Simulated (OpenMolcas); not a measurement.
# NO2 (nitrogen dioxide): a chain of runs

We compute the energy (doublet NO2, ROHF/ANO-RCC-MB), then a single-point energy (doublet NO2, CASSCF(5,5)/ANO-RCC-VDZP), then a single-point energy (doublet NO2, CASPT2(5,5)/ANO-RCC-VDZP), then the energy (quartet NO2, CASPT2(5,5)/ANO-RCC-VDZP) of NO2. 

Program for the calculation: OpenMolcas 26.06.

2 further runs of the same task are left out: 2 set aside as unsound or not needed.

**What is known from experiment.**

Nitrogen dioxide is a bent molecule. In the gas phase, a compiled structure gives an N–O bond length of 1.188 ± 0.005 Å and an O–N–O angle of 134.10 ± 0.25° [4].

Its compiled enthalpy of formation from the elements, for the ideal gas at 0 K, is 8.59 ± 0.2 kcal/mol [1]. At 298 K, reference works give 34.23 ± 0.5 kJ/mol [2] and 7.93 kcal/mol [3]. The second of these is about 33 kJ/mol, so the two differ by roughly 1 kJ/mol, more than the uncertainty attached to the first. The molar heat capacity of the gas at constant volume is listed as 6.9 cal/(mol K) at room temperature [8].

The first adiabatic ionisation energy is 9.586 ± 0.002 eV [6] and the electron affinity 2.273 eV [7], both compiled values. The gas-phase proton affinity is tabulated as 591.0 kJ/mol [5]. For the oxygen 1s level, a compilation of gas-phase photoelectron data gives a binding energy of 541.3 eV [11].

The permanent electric dipole moment is listed as 0.316 × 10⁻¹⁸ esu cm, and the mean polarisability volume as 30.2 × 10⁻²⁵ cm³ [9].

In the near infrared, the ν₁+3ν₃ combination band of the main isotopologue, ¹⁶O¹⁴N¹⁶O, is centred at 5984.7 cm⁻¹, a value quoted from earlier work [10]. The same band of ¹⁸O¹⁴N¹⁸O was first observed at 5854 cm⁻¹, with a Fourier-transform spectrometer coupled to an optical cavity that lengthens the absorption path [10]. That measurement was made at room temperature on a gas mixture at a total pressure of 8.2 mbar, prepared by oxygen exchange between NO₂ and H₂¹⁸O [10]. Replacing both oxygen atoms thus lowers the band centre by about 131 cm⁻¹. Because of anharmonicity, both centres lie below the corresponding sums of harmonic wavenumbers.

Sources

[1] a printed reference work, on enthalpies of formation of small gas molecules
[2] a printed reference work, on thermodynamic properties of minerals and nitrogen compounds
[3] a printed reference work, on thermochemical properties of nickel, niobium and nitrogen compounds
[4] a printed reference work, on bond lengths and angles of inorganic molecules
[5] a printed reference work, on gas-phase proton affinities and ionisation energies
[6] a printed reference work, on ionisation energies of gas-phase atoms and small molecules
[7] a printed reference work, on electron affinities and ionization of atoms and molecules
[8] a printed reference work, on kinetic theory and specific heats of gases
[9] a printed reference work, on physical properties of adsorbate gases and vapors
[10] "Experimental observation of the ν1+3ν3 combination bands of 16O14N18O and 18O14N18O in the near infrared spectral region" (2024, doi:10.1016/j.heliyon.2024.e24853)
[11] a printed reference work, on core-level binding energies from photoelectron spectroscopy

The runs below aren't set against these values.

**1. The molecule**

NO2: 3 atoms, total charge 0, spin state doublet. SMILES: `[O]N=O`. The coordinates come from a PBE0-D4/def2-TZVP relaxation.

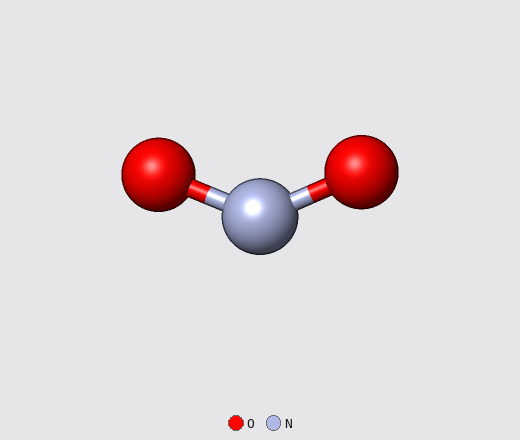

The structure, seen from a chosen angle (oxygen red, nitrogen light blue).

**2. A single-point energy at ROHF/ANO-RCC-MB (DKH2) (run 1)**

Contents of step1.inp:

```
* NO2 Hartree-Fock
&gateway
coord
3
bohr
O      0.39638895    -2.04504271     0.00117163
N     -0.50166559    -0.01721540    -0.27569214
O      0.10523885     2.06225812     0.27452051
basis = ANO-RCC-MB
group = NoSym
&seward
&scf
uhf
spin = 2
prorbitals = 1 1
&rasscf
fileorb = $Project.UnaOrb
spin = 2
nactel = 1 0 0
inactive = 11
ras2 = 1
outorbitals = Canonical
orblisting = Nothing
```

Launch:

```console
$ export MOLCAS_MEM=1860
$ pymolcas step1.inp > step1.log
```

The log of the run:

```text
--- Start Module: gateway ---
[...]
--- Stop Module: gateway /rc=_RC_ALL_IS_WELL_ ---
[...]
      Basis functions           15
[...]
--- Start Module: scf ---
[...]
       Convergence after  12 Iterations
[...]
::    Total SCF energy                               -203.9058819912
[...]
      Total spin, S                                     0.5050235614
[...]
--- Stop Module: scf /rc=_RC_ALL_IS_WELL_ ---
--- Start Module: rasscf ---
[...]
      Number of active orbitals                  1
[...]
      Spin quantum number                      0.5
[...]
      Active orbitals                            1
[...]
      Number of CSFs                             1
[...]
      Number of root(s) required                 1
[...]
      Convergence after 10 iterations
[...]
      printout of CI-coefficients larger than  0.05 for root  1
      energy=    -203.902546
      conf/sym  1     Coeff  Weight
             1  u   1.00000 1.00000
      Natural orbitals and occupation numbers for root  1
      sym 1:   1.000000
      ************************************************************************************************************************
      *                                                    Final results                                                     *
[...]
::    RASSCF root number  1 Total energy:   -203.90254644
[...]
      Total electronic charge=   23.000000
      Total            charge=   -0.000000
[...]
      Dipole Moment (debye):
      Origin of the operator (angstrom)=    0.0115    0.0004    0.0063
                   X= -5.0359E-01               Y= -1.7296E-02               Z= -2.7676E-01           Total=  5.7489E-01
      Quadrupole Moment (debye*angstrom):
[...]
--- Stop Module: rasscf /rc=_RC_ALL_IS_WELL_ ---
[...]
```

Run time: 3 s. Hardware: 1 thread of Arm Neoverse V1, shared host; peak memory 0.37 GiB.

**3. The energy at CASSCF(5,5)/ANO-RCC-VDZP (DKH2) (run 2)**

Contents of step2.input:

```
* NO2 CASSCF

&GATEWAY
  Coord
  3
  bohr
  O      0.39638895    -2.04504271     0.00117163
  N     -0.50166559    -0.01721540    -0.27569214
  O      0.10523885     2.06225812     0.27452051
  Basis = ANO-RCC-MB
  Group = NoSym

&SEWARD

&RASSCF
  FileOrb = $CurrDir/step1.RasOrb
  Spin = 2
  Nactel = 5 0 0
  Inactive = 9
  Ras2 = 5
  OrbListing = Nothing
>>> COPY $Project.RunFile RUNFIL1
>>> COPY $Project.RasOrb INPORB

&GATEWAY
  Coord
  3
  bohr
  O      0.39638895    -2.04504271     0.00117163
  N     -0.50166559    -0.01721540    -0.27569214
  O      0.10523885     2.06225812     0.27452051
  Basis = ANO-RCC-VDZP
  Group = NoSym

&SEWARD
>>> COPY $Project.RunFile RUNFIL2

&EXPBAS

&RASSCF
  FileOrb = $Project.ExpOrb
  Spin = 2
  Nactel = 5 0 0
  Inactive = 9
  Ras2 = 5
  OrbListing = Nothing
  OrbAppear = Compact
```

Launch:

```console
$ export MOLCAS_MEM=1860
$ pymolcas step2.input > step2.log
```

The log of the run:

```text
--- Start Module: gateway ---
[...]
--- Stop Module: gateway /rc=_RC_ALL_IS_WELL_ ---
[...]
      Basis functions           15
[...]
      Number of active orbitals                  5
[...]
      Spin quantum number                      0.5
[...]
      Active orbitals                            5
[...]
      Number of CSFs                            75
[...]
      Number of root(s) required                 1
[...]
      Convergence after 15 iterations
[...]
      printout of CI-coefficients larger than  0.05 for root  1
      energy=    -203.968877
      conf/sym  11111     Coeff  Weight
             1  22u00  -0.96818 0.93737
            12  ud2u0   0.07382 0.00545
            20  uu2d0   0.08285 0.00686
            30  20u20  -0.19501 0.03803
            36  uduud  -0.05355 0.00287
            66  uuudd   0.05719 0.00327
      Natural orbitals and occupation numbers for root  1
      sym 1:   1.971875   1.901893   1.013944   0.098419   0.013870
      ************************************************************************************************************************
      *                                                    Final results                                                     *
[...]
::    RASSCF root number  1 Total energy:   -203.96887692
[...]
      Basis functions           42
[...]
--- Start Module: expbas ---
[...]
--- Stop Module: expbas /rc=_RC_ALL_IS_WELL_ ---
--- Start Module: rasscf ---
[...]
      Convergence after 45 iterations
[...]
      Natural orbitals and occupation numbers for root  1
      sym 1:   1.967249   1.929166   1.017168   0.071688   0.014727
      ************************************************************************************************************************
      *                                                    Final results                                                     *
[...]
::    RASSCF root number  1 Total energy:   -204.30730056
[...]
      Total electronic charge=   23.000000
      Total            charge=   -0.000000
[...]
      Dipole Moment (debye):
      Origin of the operator (angstrom)=    0.0115    0.0004    0.0063
                   X= -5.0073E-01               Y=  6.9502E-01               Z= -2.0022E-01           Total=  8.7970E-01
      Quadrupole Moment (debye*angstrom):
[...]
--- Stop Module: rasscf /rc=_RC_ALL_IS_WELL_ ---
[...]
```

Run time: 7.2 s. Hardware: 1 thread of Arm Neoverse V1, shared host; peak memory 0.38 GiB.

Run 3 isn't shown in full; the table further down has it.

**4. The quartet: the energy at CASPT2(5,5)/ANO-RCC-VDZP (DKH2, ipea shift 0.25 Eh, pt2 variant SS) (run 4)**

Contents of step4.input:

```
* NO2 CASPT2

&GATEWAY
  Coord
  3
  angstrom
  O        0.209760      -1.082190       0.000620
  N       -0.265470      -0.009110      -0.145890
  O        0.055690       1.091300       0.145270
  Basis
  ANO-RCC-VDZP
  Group
  NoSym

&SEWARD

&RASSCF
  FileOrb
  $CurrDir/step2.RasOrb
  Spin
  4
  Nactel
  5 0 0
  Inactive
  9
  Ras2
  5
  OrbListing
  Nothing
  OrbAppear
  Compact

&CASPT2
  Imaginary
  0.2
```

Launch:

```console
$ export MOLCAS_MEM=1860
$ pymolcas step4.input > step4.log
```

The log of the run:

```text
--- Start Module: gateway ---
[...]
--- Stop Module: gateway /rc=_RC_ALL_IS_WELL_ ---
[...]
      Basis functions           42
[...]
--- Start Module: rasscf ---
[...]
      Number of active orbitals                  5
[...]
      Spin quantum number                      1.5
[...]
      Active orbitals                            5
[...]
      Number of CSFs                            24
[...]
      Number of root(s) required                 1
[...]
      Convergence after 24 iterations
[...]
      printout of CI-coefficients larger than  0.05 for root  1
      energy=    -204.139857
      conf/sym  11111     Coeff  Weight
             1  2uuu0   0.99658 0.99318
            24  0uuu2   0.07263 0.00528
      Natural orbitals and occupation numbers for root  1
      sym 1:   1.987614   1.000251   0.999647   0.999749   0.012739
      ************************************************************************************************************************
      *                                                    Final results                                                     *
[...]
::    RASSCF root number  1 Total energy:   -204.13985733
[...]
      Total electronic charge=   23.000000
      Total            charge=   -0.000000
[...]
      Dipole Moment (debye):
      Origin of the operator (angstrom)=    0.0115    0.0004    0.0063
                   X= -2.4135E-01               Y=  4.2827E-02               Z= -1.2726E-01           Total=  2.7619E-01
      Quadrupole Moment (debye*angstrom):
[...]
--- Stop Module: rasscf /rc=_RC_ALL_IS_WELL_ ---
[...]
--- Start Module: caspt2 ---
[...]
      E2 (Variational):          -0.4583950042
      Total energy:            -204.5982523351
[...]
      Reference weight:           0.87675
[...]
::    CASPT2 Root  1     Total energy:   -204.59825234
[...]
--- Stop Module: caspt2 /rc=_RC_ALL_IS_WELL_ ---
[...]
```

Run time: 4.2 s. Hardware: 1 thread of Arm Neoverse V1, shared host; peak memory 0.38 GiB.

**5. Overview of the runs**

| run | level | active rule | inactive | partner | energy (Eh) | dipole moment (D) of the reference | wall time |
| --- | --- | --- | --- | --- | --- | --- | --- |
| 1 | ROHF/ANO-RCC-MB (DKH2) | – | – | base | -203.902546 | 0.57 | 3 s |
| 2 | CASSCF(5,5)/ANO-RCC-VDZP (DKH2) | frontier window | 9 | base | – | – | 7.2 s |
| 3 | CASPT2(5,5)/ANO-RCC-VDZP (DKH2, ipea shift 0.25 Eh, pt2 variant SS) | frontier window | 9 | base | – | – | 3.3 s |
| 4 | CASPT2(5,5)/ANO-RCC-VDZP (DKH2, ipea shift 0.25 Eh, pt2 variant SS) | frontier window | 9 | other spin | – | – | 4.2 s |

**6. Summary of results**

| quantity | value |
| --- | --- |
| run 1, ROHF/ANO-RCC-MB: total energy | -203.90255 Eh |
| run 1, ROHF/ANO-RCC-MB: dipole moment | 0.57 D |

In words: In run 1 the basis is minimal, so the values are rough. All runs together took 18 s, the longest 7.2 s. 3 of the 4 runs ended normally but are set aside, since settings or state are in doubt.
